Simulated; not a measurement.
# AlFe3 (Fm-3m): from the first guess to the electronic structure

Task: find the zero-pressure cell of AlFe3 (Fm-3m) and describe its electrons.

Method: DFT PBE, scalar-relativistic, plane waves, PAW.

Spin polarisation is switched off on purpose.

**Experimental background.**

From a printed reference work (data compilation), for a bulk crystal of AlFe3: lattice constant a 5.78 Å.

The session ends by setting its results against them.

## 1. The structure to begin with

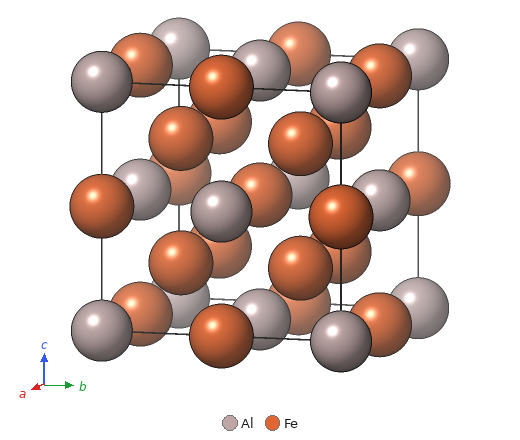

The starting structure, seen slightly off an axis (aluminium light grey, iron orange). Atoms on the faces are drawn again on the opposite ones. The cell drawn here is the conventional one, which holds 4 of the cells typed in the input.

As a file:

```
Al Fe
1.0
     0.00000    2.88714    2.88714
     2.88714    0.00000    2.88714
     2.88714    2.88714    0.00000
Al Fe
1 3
Direct
  0.00000 0.00000 0.00000
  0.50000 0.50000 0.50000
  0.25000 0.25000 0.25000
  0.75000 0.75000 0.75000
```

## 2. At the starting volume

Contents of input.yaml:

```yaml
crystal:
  lattice:
    - [0.0, 2.8871421494, 2.8871421494]
    - [2.8871421494, 0.0, 2.8871421494]
    - [2.8871421494, 2.8871421494, 0.0]
  atoms:
    - { symbol: Al, position: [0.0, 0.0, 0.0] }
    - { symbol: Fe, position: [0.5, 0.5, 0.5] }
    - { symbol: Fe, position: [0.25, 0.25, 0.25] }
    - { symbol: Fe, position: [0.75, 0.75, 0.75] }
basis:
  ecutwfc: 420
  ecutrho_ratio: 4
kpoints:
  mp_grid: { grid: [12, 12, 12] }
hamiltonian:
  xc: pbe
scf:
  occupations: { method: gaussian, width: 0.05 }
output:
  forces: true
  stress: true
  eigenvalues: true
```

Run with:

```
$ dft run input.yaml --threads 1 --pin off --max-ram 2560MiB --backend cpu --events-out ev --progress --plain --runs-dir out
```

What it wrote, cut to the lines that bear on the results:

```text
Warning: RAYON_NUM_THREADS=1 ignored (pool sized by the plan → 1); use --threads N
[...]
Pseudopotentials: kind: paw
Pseudopotential: Al, paw, valence charge 3, recommended cutoff 420 eV (normal), Al.paw
Pseudopotential: Fe, paw, valence charge 16, recommended cutoff 420 eV (normal), Fe.paw
Functional definition: PBE
[...]
Crystal: 4 atoms, lattice volume = 48.132 Å³
Basis set: ecut = 420 eV, 941 PW (Γ), exchange–correlation on 60×60×60 points (8 copies of the dense FFT grid, shifted against one another)
Bands: 31, of which v1, the nominal top of the filled ones, is band 26 counted from 1 (25 counted from 0)
Symmetry: 48 space group operations
Space group: Fm-3m (ITA 225), of the structure as read, at distance tolerance 3.6e-5 Å
k-points: 72 of 1728
[...]
SCF iter   1: F=—  HF=-13978.563549 eV  |F-HF|=—  |Δ(HF+E_count)|=         —  Δρ=1.50e-2  dr2=7.57e-2  ethr=1.77e-3  ⟨swp⟩=5.1  Hψ=7515  notcnv=0
[...]
SCF iter   7: F=-13978.560925 eV  HF=-13978.560925 eV  |F-HF|=4.15e-8  |Δ(HF+E_count)|=   3.20e-8  Δρ=9.41e-6  dr2=5.22e-8  ethr=1.96e-10  ⟨swp⟩=5.4  Hψ=7503  notcnv=0
[...]
SCF converged after 7 iterations
Free energy (F): -13978.560925 eV
[...]
E sigma→0 (E₀):  -13978.553945 eV
Entropy (-TS):   -0.013960 eV (-3.490 meV/atom)
Fermi energy:    15.706928 eV
[...]
--- Forces (eV/Å), atoms counted from 1 ---
  atom   1  Al    -0.00000000    -0.00000000    -0.00000000
  atom   2  Fe     0.00000000    -0.00000000     0.00000000
  atom   3  Fe     0.00000000     0.00000000     0.00000000
  atom   4  Fe     0.00000000     0.00000000     0.00000000
[...]
--- Stress (GPa, compression-positive) ---
      -15.311540      -0.000000       0.000000
        0.000000     -15.311540       0.000000
       -0.000000       0.000000     -15.311540
  P = ⅓ Tr σ = -15.3115 GPa (-153.115 kbar)
--- Band table (eV; the first three rows and the last of 72) ---
[...]
```

It took 8.4 s on 1 thread of Intel Xeon Platinum 8175M at 2.50GHz (Skylake/Cascade Lake), shared host; peak memory 0.43 GiB.

Result: volume 12.033 Å³/atom, pressure -15.31 GPa, no gap.

## 3. Next volume: 10.830 Å³/atom

Edit input.yaml of step 2 so:

```diff
@@ -2,5 +2,5 @@
   lattice:
-    - [0.0, 2.8871421494, 2.8871421494]
-    - [2.8871421494, 0.0, 2.8871421494]
-    - [2.8871421494, 2.8871421494, 0.0]
+    - [0.0, 2.7875050971, 2.7875050971]
+    - [2.7875050971, 0.0, 2.7875050971]
+    - [2.7875050971, 2.7875050971, 0.0]
   atoms:
```

Run with:

```
$ dft run input.yaml --threads 1 --pin off --max-ram 2560MiB --backend cpu --events-out ev --progress --plain --runs-dir out
```

What it wrote, cut to the lines that bear on the results:

```text
Warning: RAYON_NUM_THREADS=1 ignored (pool sized by the plan → 1); use --threads N
[...]
[... 4 set-up lines as earlier in the session ...]
[...]
Crystal: 4 atoms, lattice volume = 43.319 Å³
Basis set: ecut = 420 eV, 869 PW (Γ), exchange–correlation on 54×54×54 points (8 copies of the dense FFT grid, shifted against one another)
Bands: 31, of which v1, the nominal top of the filled ones, is band 26 counted from 1 (25 counted from 0)
[... 1 set-up line as earlier in the session ...]
Space group: Fm-3m (ITA 225), of the structure as read, at distance tolerance 3.5e-5 Å
k-points: 72 of 1728
[...]
SCF iter   1: F=—  HF=-13978.746886 eV  |F-HF|=—  |Δ(HF+E_count)|=         —  Δρ=1.63e-2  dr2=9.20e-2  ethr=1.77e-3  ⟨swp⟩=5.6  Hψ=7786  notcnv=0
[...]
SCF iter   7: F=-13978.742408 eV  HF=-13978.742408 eV  |F-HF|=5.10e-8  |Δ(HF+E_count)|=   6.23e-8  Δρ=1.12e-5  dr2=6.43e-8  ethr=1.96e-10  ⟨swp⟩=5.9  Hψ=8706  notcnv=0
[...]
SCF converged after 7 iterations
Free energy (F): -13978.742408 eV
[...]
E sigma→0 (E₀):  -13978.736487 eV
Entropy (-TS):   -0.011843 eV (-2.961 meV/atom)
Fermi energy:    17.841181 eV
[...]
--- Forces (eV/Å), atoms counted from 1 ---
  atom   1  Al    -0.00000000    -0.00000000     0.00000000
  atom   2  Fe     0.00000000    -0.00000000    -0.00000000
  atom   3  Fe     0.00000000    -0.00000000     0.00000000
  atom   4  Fe    -0.00000000    -0.00000000     0.00000000
[...]
--- Stress (GPa, compression-positive) ---
        5.251332       0.000000       0.000000
        0.000000       5.251332       0.000000
        0.000000       0.000000       5.251332
  P = ⅓ Tr σ = 5.2513 GPa (52.513 kbar)
--- Band table (eV; the first three rows and the last of 72) ---
[...]
```

Wall time 8.5 s (1 thread of Intel Xeon Platinum 8175M at 2.50GHz (Skylake/Cascade Lake), shared host); peak memory 0.42 GiB.

In short: volume 10.830 Å³/atom, pressure 5.25 GPa, no gap.

## 4. Stepping to 11.077 Å³/atom

Edit input.yaml of step 3 so:

```diff
@@ -2,5 +2,5 @@
   lattice:
-    - [0.0, 2.7875050971, 2.7875050971]
-    - [2.7875050971, 0.0, 2.7875050971]
-    - [2.7875050971, 2.7875050971, 0.0]
+    - [0.0, 2.80851999, 2.80851999]
+    - [2.80851999, 0.0, 2.80851999]
+    - [2.80851999, 2.80851999, 0.0]
   atoms:
```

Run with:

```
$ dft run input.yaml --threads 1 --pin off --max-ram 2560MiB --backend cpu --events-out ev --progress --plain --runs-dir out
```

What it wrote, cut to the lines that bear on the results:

```text
Warning: RAYON_NUM_THREADS=1 ignored (pool sized by the plan → 1); use --threads N
[...]
[... 4 set-up lines as earlier in the session ...]
[...]
Crystal: 4 atoms, lattice volume = 44.306 Å³
Basis set: ecut = 420 eV, 893 PW (Γ), exchange–correlation on 54×54×54 points (8 copies of the dense FFT grid, shifted against one another)
Bands: 31, of which v1, the nominal top of the filled ones, is band 26 counted from 1 (25 counted from 0)
[... 2 set-up lines as earlier in the session ...]
k-points: 72 of 1728
[...]
SCF iter   1: F=—  HF=-13978.762115 eV  |F-HF|=—  |Δ(HF+E_count)|=         —  Δρ=1.59e-2  dr2=8.54e-2  ethr=1.77e-3  ⟨swp⟩=5.5  Hψ=7690  notcnv=0
[...]
SCF iter   7: F=-13978.758230 eV  HF=-13978.758230 eV  |F-HF|=4.91e-8  |Δ(HF+E_count)|=   4.33e-8  Δρ=1.10e-5  dr2=6.26e-8  ethr=1.96e-10  ⟨swp⟩=5.9  Hψ=8904  notcnv=0
[...]
SCF converged after 7 iterations
Free energy (F): -13978.758230 eV
[...]
E sigma→0 (E₀):  -13978.752102 eV
Entropy (-TS):   -0.012256 eV (-3.064 meV/atom)
Fermi energy:    17.366853 eV
[...]
--- Forces (eV/Å), atoms counted from 1 ---
  atom   1  Al    -0.00000000     0.00000000    -0.00000000
  atom   2  Fe     0.00000000     0.00000000    -0.00000000
  atom   3  Fe     0.00000000     0.00000000     0.00000000
  atom   4  Fe     0.00000000    -0.00000000     0.00000000
[...]
--- Stress (GPa, compression-positive) ---
       -0.009824      -0.000000       0.000000
       -0.000000      -0.009824       0.000000
        0.000000      -0.000000      -0.009824
  P = ⅓ Tr σ = -0.0098 GPa (-0.098 kbar)
--- Band table (eV; the first three rows and the last of 72) ---
[...]
```

Run time: 4.5 s. Hardware: 1 thread of Intel Xeon Platinum 8175M at 2.50GHz (Skylake/Cascade Lake), shared host; peak memory 0.43 GiB.

Read off: volume 11.077 Å³/atom, pressure -0.01 GPa, no gap.

## 5. The volume search in one table

```csv
step,level,mesh,relaxed,volume (Å³/atom),pressure (GPa)
2,PBE,12×12×12,nothing,12.033,-15.31
3,PBE,12×12×12,nothing,10.830,5.25
4,PBE,12×12×12,nothing,11.077,-0.01
```

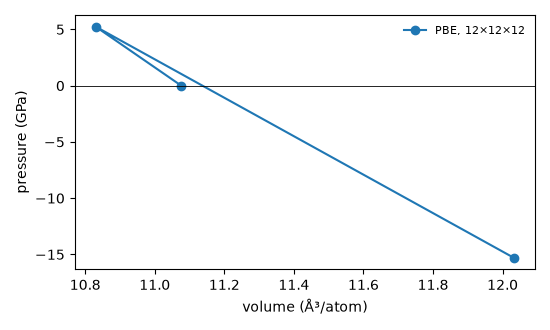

Pressure against volume, run by run.

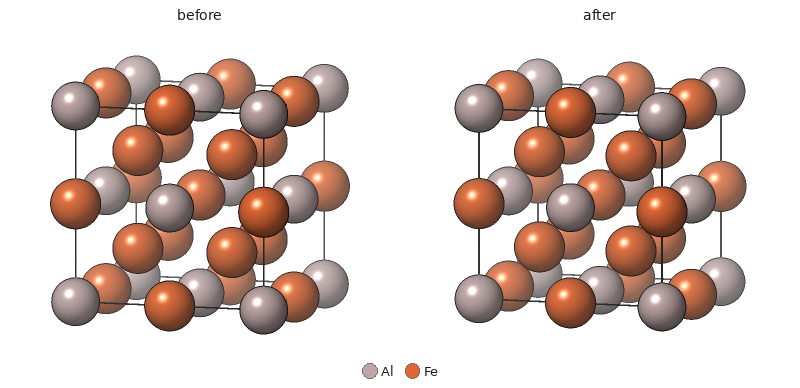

Before and after, drawn at the same scale. Drawn in the start's conventional cell.

The cell before and after:

| cell as typed | before | after | change |
| --- | --- | --- | --- |
| a (Å) | 4.083 | 3.972 | -2.7 % |
| b (Å) | 4.083 | 3.972 | -2.7 % |
| c (Å) | 4.083 | 3.972 | -2.7 % |
| volume (Å³/atom) | 12.033 | 11.077 | -7.9 % |
| shortest distance (Å) | 2.500 | 2.432 | -2.7 % |
| space group | Fm-3m | Fm-3m | same |

## 6. Bands and density of states at the final cell

Edit input.yaml of step 4 so:

```diff
@@ -15,2 +15,7 @@
   mp_grid: { grid: [12, 12, 12] }
+  band_path:
+    path:
+      - [[0.0, 0.0, 0.0], [0.5, 0.0, 0.5], [0.625, 0.25, 0.625]]
+      - [[0.375, 0.375, 0.75], [0.0, 0.0, 0.0], [0.5, 0.5, 0.5], [0.5, 0.25, 0.75], [0.5, 0.0, 0.5]]
+    npoints: 14
 hamiltonian:
@@ -19,2 +24,3 @@
   occupations: { method: gaussian, width: 0.05 }
+  n_extra_bands: 20
 output:
@@ -23 +29,4 @@
   eigenvalues: true
+  populations: true
+  dos: { projected: true, de: 0.02, nscf_kmesh: { grid: [18, 18, 18] } }
+  bader: true
```

Run with:

```
$ dft run input.yaml --threads 1 --pin off --max-ram 2560MiB --backend cpu --events-out ev --progress --plain --runs-dir out
```

What it wrote:

```text
Warning: RAYON_NUM_THREADS=1 ignored (pool sized by the plan → 1); use --threads N
scf.n_extra_bands = 20 over 26 filled bands (N_el = 51.0): the run solves 46 bands
Engine: dft, x86_64-unknown-linux-gnu
[... 4 set-up lines as earlier in the session ...]
  parameter kappa = 0.804
  parameter beta = 0.06672455060314922
  exchange = pbe_x(kappa = kappa, mu = beta*pi^2/3)
  correlation = pbe_c(beta = beta)
Crystal: 4 atoms, lattice volume = 44.306 Å³
Basis set: ecut = 420 eV, 893 PW (Γ), exchange–correlation on 54×54×54 points (8 copies of the dense FFT grid, shifted against one another)
Bands: 46, of which v1, the nominal top of the filled ones, is band 26 counted from 1 (25 counted from 0)
[... 2 set-up lines as earlier in the session ...]
k-points: 72 of 1728
Non-local potential: Al, projectors of the file, l = 0: 2, l = 1: 2, l = 2: 1
Non-local potential: Fe, projectors of the file, l = 0: 3, l = 1: 2, l = 2: 3, l = 3: 1
PAW form: soft (Blöchl's): semilocal exchange-correlation on the pseudo side does not see the compensation charge
PAW one-centre angular grid: Al, 110 points (default); XC on 64 Gauss nodes
PAW one-centre angular grid: Fe, 590 points (default); XC on 64 Gauss nodes
Initial density: superposition of atomic densities (neutral atoms: chi_scale 0, normalization atom), corrected by the library's trained network
Initial wavefunctions: pseudopotential atomic-orbital guess
Functional: x = pbe(κ = 0.804, μ = 0.2195149727645171), c = pbe(β = 0.06672455060314922)
SCF iter   1: F=—  HF=-13978.762592 eV  |F-HF|=—  |Δ(HF+E_count)|=         —  Δρ=1.58e-2  dr2=8.55e-2  ethr=1.77e-3  ⟨swp⟩=5.5  Hψ=13574  notcnv=0  defer=374
preconditioner: auto → Kerker (q_TF=auto, 2.793 Å⁻¹)  [metal: Δε(μ)=0.001 eV  Ē_g=13.883 eV  σ=0.050 eV  W_gap=0.01  n_scr=14 (ndim 8)  ℏωp=29.0 eV  f_vac=0.000  D(μ)=9.89/eV (n_scr^D=180)]
SCF iter   2: F=—  HF=-13978.759465 eV  |F-HF|=—  |Δ(HF+E_count)|=   3.13e-3  Δρ=8.17e-3  dr2=2.36e-2  ethr=1.68e-4  ⟨swp⟩=1.1  Hψ=3895  notcnv=0  defer=577
SCF iter   3: F=—  HF=-13978.758217 eV  |F-HF|=—  |Δ(HF+E_count)|=   1.25e-3  Δρ=5.15e-4  dr2=1.44e-4  ethr=4.63e-5  ⟨swp⟩=1.0  Hψ=2330  notcnv=0  defer=577
SCF iter   4: F=—  HF=-13978.758223 eV  |F-HF|=—  |Δ(HF+E_count)|=   5.63e-6  Δρ=1.80e-4  dr2=1.18e-5  ethr=2.83e-7  ⟨swp⟩=2.2  Hψ=3264  notcnv=0  defer=577
SCF iter   5: F=—  HF=-13978.758231 eV  |F-HF|=—  |Δ(HF+E_count)|=   8.03e-6  Δρ=7.04e-5  dr2=1.72e-6  ethr=2.31e-8  ⟨swp⟩=2.0  Hψ=3289  notcnv=0  defer=577
SCF iter   6: F=—  HF=-13978.758230 eV  |F-HF|=—  |Δ(HF+E_count)|=   5.64e-7  Δρ=4.29e-5  dr2=7.89e-7  ethr=3.37e-9  ⟨swp⟩=2.3  Hψ=4135  notcnv=0  defer=577
SCF iter   7: F=-13978.758230 eV  HF=-13978.758230 eV  |F-HF|=3.14e-8  |Δ(HF+E_count)|=   1.11e-7  Δρ=7.34e-6  dr2=3.90e-8  ethr=1.96e-10  ⟨swp⟩=9.7  Hψ=18160  notcnv=0
SCF 1 converged in 7 iterations: F = -13978.758230 eV  dr2 = 3.90e-8
NSCF: frozen V_eff on 86 k-points
NSCF: frozen V_eff on 195 k-points
SCF converged after 7 iterations
Free energy (F): -13978.758230 eV
Harris-Foulkes:  -13978.758230 eV  (|F-HF|=3.14e-8)
Internal energy: -13978.745974 eV  (E = F + TS)
E sigma→0 (E₀):  -13978.752102 eV
Entropy (-TS):   -0.012256 eV (-3.064 meV/atom)
Fermi energy:    17.366836 eV
--- Per-component energies (eV) ---
  E_band       = -661.529359
  E_kinetic    = 1089.472205
  E_local      = -7175.403984  (includes V_loc(G=0)·N_el)
  E_nonlocal   = 655.836813
  E_hartree    = 3076.181037
  E_xc         = -398.145180
  E_vxc        = -490.715792  (∫ρ·V_xc dr)
  E_paw        = -4561.229484  (= ΣΔE_a)
  E_vpaw       = -893.095984  (= ΣTr[D̂ρ^β])
  E_aug_tail   = 0.002580  (compensation charges beyond the density's cutoff)
  E_ewald      = -6665.459961
  E_smearing   = -0.012256  (= −TS)
  E_closure    = -0.000000  (closes the sum)
  Σ components = -13978.758230   (vs F -13978.758230, Δ=0.00e0)
--- Forces (eV/Å), atoms counted from 1 ---
  atom   1  Al    -0.00000000     0.00000000    -0.00000000
  atom   2  Fe     0.00000000    -0.00000000    -0.00000000
  atom   3  Fe    -0.00000000     0.00000000     0.00000000
  atom   4  Fe    -0.00000000    -0.00000000    -0.00000000
  max |Σ_I F_I| component: 1.85e-17 eV/Å
--- Stress (GPa, compression-positive) ---
       -0.009700      -0.000000      -0.000000
       -0.000000      -0.009700       0.000000
       -0.000000       0.000000      -0.009700
  P = ⅓ Tr σ = -0.0097 GPa (-0.097 kbar)
--- Band table (eV; the first three rows and the last of 72) ---
  k-point 0: bands = ["-69.7531", "-69.4968", "-69.4906", "-35.8558", "-35.8558", "-35.8558", "-35.6180", "-35.6180", "-35.6180", "-35.5078", "-35.5078", "-35.5078", "7.3578", "13.6295", "13.6295", "13.9454", "13.9454", "13.9454", "15.0553", "15.0553", "15.0553", "17.2048", "17.2048", "17.2048", "17.4267", "17.4267", "17.7312", "17.7312", "23.5014", "23.5014", "23.5014", "23.8336", "23.8336", "23.8336", "24.8588", "26.8050", "26.8050", "26.8050", "28.3905", "29.8360", "29.8360", "37.0852", "41.5287", "41.5287", "41.5287", "43.4104"]
  k-point 1: bands = ["-69.7525", "-69.4970", "-69.4910", "-35.8575", "-35.8575", "-35.8569", "-35.6159", "-35.6159", "-35.6126", "-35.5125", "-35.5082", "-35.5082", "7.4635", "13.5975", "13.5975", "13.8815", "14.0463", "14.0463", "15.0385", "15.0453", "15.0453", "17.0938", "17.1307", "17.1307", "17.4150", "17.4150", "17.7451", "17.7451", "22.4052", "23.2068", "23.2068", "24.0348", "24.1154", "24.1154", "25.3322", "26.6182", "26.6182", "27.1740", "28.8452", "30.3264", "30.3264", "37.4101", "40.4646", "40.4646", "41.6266", "42.7029"]
  k-point 2: bands = ["-69.7507", "-69.4978", "-69.4919", "-35.8621", "-35.8621", "-35.8588", "-35.6101", "-35.6101", "-35.5986", "-35.5254", "-35.5095", "-35.5095", "7.7761", "13.5729", "13.5729", "13.6957", "14.2633", "14.2633", "14.9387", "15.0242", "15.0242", "16.8470", "16.9370", "16.9370", "17.3934", "17.3934", "17.7545", "17.7545", "21.0014", "22.8733", "22.8733", "23.9021", "24.2323", "24.2323", "25.9905", "26.5648", "26.5648", "27.7763", "30.3220", "31.4589", "31.4589", "38.3325", "38.6614", "38.6614", "41.1063", "41.9202"]
  k-point 71: bands = ["-69.7401", "-69.5000", "-69.5000", "-35.9092", "-35.8609", "-35.8609", "-35.6296", "-35.5459", "-35.5459", "-35.5355", "-35.5355", "-35.5287", "11.1660", "12.5497", "12.5497", "13.3672", "14.6197", "15.0403", "15.0575", "15.0575", "15.7347", "15.7347", "16.4084", "16.5838", "17.1372", "17.3582", "17.4046", "17.4046", "18.1102", "18.2998", "18.2998", "25.4840", "25.8574", "25.8574", "26.0503", "30.6827", "32.4489", "32.6483", "32.6483", "33.7816", "35.6581", "35.6581", "35.7452", "39.2495", "39.2509", "39.2509"]
--- Löwdin populations: 4 sites ---
  site symbol       q [e]
     0     Al      3.5851
     1     Fe     15.5634
     2     Fe     15.6784
     3     Fe     15.6784
  spilling = 0.009703 (of n_electrons = 51.000000)
--- Bader charges: 4 sites ---
  site symbol  charge [e]  shift [e]
     0     Al      1.8269     0.0027
     1     Fe     -0.1138     0.0011
     2     Fe     -0.8565     0.0008
     3     Fe     -0.8565     0.0008
  estimated error of the sums over rays = 4.4e-4 e
```

It took 70 s on 1 thread of Intel Xeon Platinum 8175M at 2.50GHz (Skylake/Cascade Lake), shared host; peak memory 0.54 GiB.

In short: volume 11.077 Å³/atom, pressure -0.01 GPa, a metal on this mesh.

Band energies at the corners of the path (eV from the Fermi level), the three nearest on each side:

```csv
point,filled,empty
Γ,-0.16 -0.16 -0.16,0.06 0.06 0.36
X,-0.80 -0.28 -0.11,0.12 0.32 0.37
U,-0.82 -0.45 -0.23,0.30 0.41 0.50
K,-0.82 -0.45 -0.23,0.30 0.41 0.50
L,-1.19 -0.01 -0.01,0.18 0.18 0.60
W,-0.78 -0.23 -0.01,0.04 0.04 0.74
```

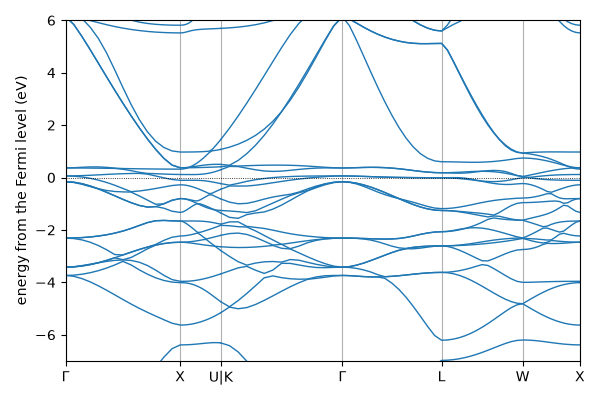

Bands along the path. Levels are joined in order of energy over 14 intervals a leg, so crossings can look like kinks. Deeper bands lie below the window.

States per cell in windows of 1 eV (zero at the Fermi level), total and by projection:

```csv
from,to,total,Fe 3d,Al 3p,Fe 4s,Al 3s
-7,-6,0.84,0.20,0.07,0.17,0.39
-6,-5,1.15,0.37,0.40,0.26,0.09
-5,-4,1.56,0.86,0.37,0.21,0.09
-4,-3,4.27,3.23,0.55,0.41,0.01
-3,-2,6.66,6.05,0.34,0.08,0.02
-2,-1,5.41,4.70,0.38,0.06,0.07
-1,0,5.47,5.21,0.10,0.06,0.04
0,1,6.68,6.38,0.14,0.07,0.04
1,2,1.87,1.18,0.39,0.17,0.05
2,3,1.21,0.51,0.37,0.14,0.06
3,4,0.87,0.25,0.30,0.09,0.05
4,5,0.55,0.11,0.19,0.04,0.03
5,6,0.96,0.15,0.15,0.35,0.13
```

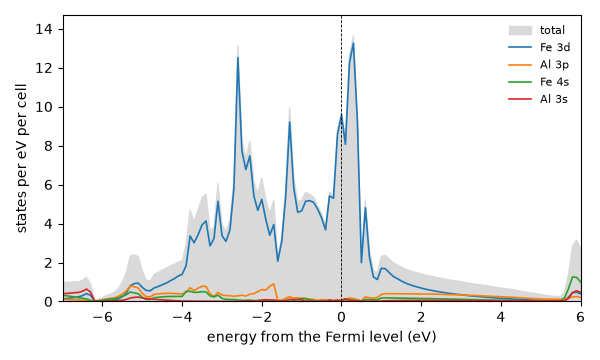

Total and projected density of states, in bins of 0.1 eV; states under -7 eV are not shown.

The projection uses the shells of the potentials' files: it has no valence p orbitals on Fe, so such weight is missing from the shares.

## 7. Results

| quantity | value |
| --- | --- |
| space group | Fm-3m (No. 225) |
| conventional cell | a = 5.617 Å, b = 5.617 Å, c = 5.617 Å, α = 90.00°, β = 90.00°, γ = 90.00° |
| volume | 11.077 Å³/atom |
| pressure | -0.01 GPa |
| gap | none (metal) |
| states at the Fermi level | 10 per eV per cell |
| Bader charges | Al +1.83; Fe -0.11, -0.86 e |

**Reading.** From the first run shown, the volume went from 12.03 to 11.08 Å³/atom (-7.9 %) in 3 runs, where the pressure is zero within 0.01 GPa. There is no gap at this level of theory; the largest share of the states at the Fermi level is Fe 3d (98 % of the projected weight). Al gives up the most charge, +1.83 e by Bader's partition. Measured lattice constant a of AlFe3: 5.78 Å (a printed reference work (data compilation)). This calculation gives 5.617 Å (-2.8 %). The calculation is for 0 K without zero-point motion. Spin polarisation wasn't allowed in this run.
